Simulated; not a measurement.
**LiH: geometry and frequencies at several levels**

Wanted for LiH: geometry and frequencies at several levels.

Method: the levels named in each step.

## Step 1: The system as given

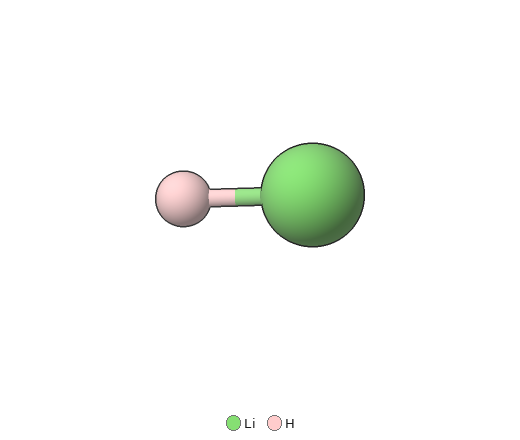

Start, viewed from a chosen angle; lithium green, hydrogen pink.

As a file:

```xyz
2

Li    0.0000    0.0000    0.0000
H     0.0000    0.0000    1.3744
```

## Step 2: A rough first relaxation, PBE-D4/def2-SVP

input.yaml

```yaml
crystal:
  periodic: [false, false, false]
  atoms:
    - { symbol: Li, position_ang: [0.0, 0.0, 0.0] }
    - { symbol: H, position_ang: [0.0, 0.0, 1.37442] }
basis:
  gaussian: { orbitals: def2-SVP }
hamiltonian:
  xc: pbe
  dispersion: d4
relax:
  f_tol: 0.03
  max_steps: 200
```

On the command line:

```console
dft run input.yaml --threads 1 --pin off --max-ram 2560MiB --backend cpu --events-out ev --progress --plain --runs-dir out
```

After this run come: Relaxation, PBE0-D4/def2-TZVPP; Frequencies, PBE0-D4/def2-TZVPP; Relaxation, PBE-D4/def2-TZVPP; Frequencies, PBE-D4/def2-TZVPP; Relaxation, r2SCAN-D4/def2-TZVPP; Frequencies, r2SCAN-D4/def2-TZVPP; Relaxation, B3LYP-D4/def2-TZVPP; Frequencies, B3LYP-D4/def2-TZVPP; Relaxation, B2PLYP/def2-TZVPP; Frequencies, B2PLYP/def2-TZVPP.

Before running it: what results should come out? Wanted: Li1–H2 at B2PLYP/def2-TZVPP; frequencies at B2PLYP/def2-TZVPP.

The runs gave:

```
                        quantity      value
     Li1–H2 at B2PLYP/def2-TZVPP    1.590 Å
frequencies at B2PLYP/def2-TZVPP  1431 cm⁻¹
```

In words: The Li–H distance spreads over 0.016 Å, from B2PLYP/def2-TZVPP (shortest) to PBE-D4/def2-TZVPP. The geometry at B2PLYP/def2-TZVPP gives a rotational constant B of 7.5646 cm⁻¹ for the commonest isotopes; measured is 7.514 cm⁻¹ (a printed reference work, data compilation), a miss of +0.7 %. The misses by level: PBE0-D4/def2-TZVPP -0.5 % (1.1 s); PBE-D4/def2-TZVPP -1.3 % (1.5 s); r2SCAN-D4/def2-TZVPP -1.2 % (3.1 s); B3LYP-D4/def2-TZVPP +0.6 % (1.7 s); B2PLYP/def2-TZVPP +0.7 % (3.8 s). A measured dipole moment of HLi is 5.882 D (Liu, Meijer, Perez-Rios, Phys. Chem. Chem. Phys. 22 (2020) 24191); the calculated 5.78 D misses it by -1.7 %. That is B2PLYP/def2-TZVPP. No mode is imaginary, so the geometry is a minimum.

**Sources of the measured values.**

Lithium hydride, LiH, free molecule: measured properties

For the X ¹Σ⁺ ground state, reference works give an equilibrium bond length of 1.596 Å [7], with 1.59535 Å [9] and 1.60 Å [10] as further compiled values. The harmonic wavenumber ω_e is 1405.6 cm⁻¹ [7] or 1405.7 cm⁻¹ [6], and the rotational constant B_e is 7.514 cm⁻¹ [7]. Taken with the bond length, this B_e fits ⁷LiH. A rotational constant given simply as B, 7.51 cm⁻¹ [8], matches B_e and not the slightly smaller constant of the vibrational ground level.

The compiled dipole moments are 5.884 D [11], 5.88 D [10] and −5.882 D [12]. The last follows a convention in which a positive sign would put the negative charge on lithium [12], so its minus sign means Li⁺H⁻.

Three lines of the A ¹Σ⁺ – X ¹Σ⁺ system of ⁷LiH were measured by laser-induced fluorescence in a cold supersonic beam, with lithium supplied by laser ablation [5]. From v″ = 0 to v′ = 3, R(0) lies at 805798.1 GHz and R(1) at 805702.4 GHz; from v″ = 1 to v′ = 6, R(0) lies at 797837.6 GHz [5]. The wavemeter's absolute accuracy was ±0.6 GHz, and the frequencies agree with earlier tabulated ones or, for untabulated lines, with values from Dunham coefficients [5]. Each is a transition between single rovibrational levels, to be compared with a calculated level difference and not with a vertical excitation energy.

The compiled energy for dissociation into gaseous atoms is 56 kcal/mol at 0 K [3], and the bond enthalpy at 298 K is 56.91 ± 0.01 kcal/mol [1]. The zero-point energy, about 2 kcal/mol, has to be added to the 0 K value before it is compared with a calculated well depth. The standard enthalpy of formation of the gas is 139.2 kJ/mol [15], which is consistent with the 298 K bond enthalpy.

The compiled electron affinity is 0.342 ± 0.012 eV [4]. Two further compiled values belong to the deuterated molecule, LiD: a first ionization energy of 7.7 ± 0.1 eV [13], and a quadrupole coupling eqQ at the deuteron of 0.033 ± 0.001 MHz, from molecular beam resonance [14]. The isotope shift of the ionization energy is well below the quoted uncertainty.

One compiled dissociation energy, 2.43 eV, is labelled as a room-temperature value [2]. The label is doubtful, since the figure matches the 0 K energy and falls below the 298 K enthalpy.

Sources

[1] a printed reference work, on ionic radii and diatomic bond strengths tables
[2] a printed reference work, on covalent bonding in s-state diatomic molecules
[3] a printed reference work, on heats of formation and dissociation energies
[4] a printed reference work, on electron affinities of molecules and radicals
[5] "A supersonic beam of cold lithium hydride molecules" (2006, arXiv:physics/0612163)
[6] a printed reference work, on ab initio calculations of small molecule properties
[7] a printed reference work, on spectroscopic constants of diatomic molecules
[8] a printed reference work, on rotational energy levels and spectroscopy of linear molecules
[9] a printed reference work, on spectroscopic constants of diatomic molecules
[10] a printed reference work, on bond lengths and dipole moments of small molecules
[11] a printed reference work, on electric dipole moments of small molecules
[12] a printed reference work, on semiempirical orbital calculations compared with observed diatomic molecules
[13] a printed reference work, on gas-phase ionization energies and ion formation enthalpies
[14] a printed reference work, on hyperfine interactions from molecular beam resonance spectroscopy
[15] a printed reference work, on thermodynamic formation data for lead, lithium, magnesium compounds

A printed reference work, data compilation reports, for the gas of HLi: rotational constant 7.514 cm⁻¹.

From Liu, Meijer, Perez-Rios, Phys. Chem. Chem. Phys. 22 (2020) 24191, for the gas of HLi: dipole moment 5.882 D.

Cost: 11 timed runs behind this (inputs of 2 atoms) needed 1.2 to 11 s of wall time each (median 3.2 s), on one thread of Arm Neoverse N1. Among them: PBE0-D4/def2-TZVPP relaxation, 1.2 s; B3LYP-D4/def2-TZVPP relaxation, 1.7 s; r2SCAN-D4/def2-TZVPP relaxation, 3.2 s; PBE0-D4/def2-TZVPP vibrational analysis, 3.2 s; B2PLYP/def2-TZVPP relaxation, 3.8 s; B2PLYP/def2-TZVPP vibrational analysis, 11 s. Each time covers all that its run computed. The hosts were shared, so the times are rough. The program was a development build.
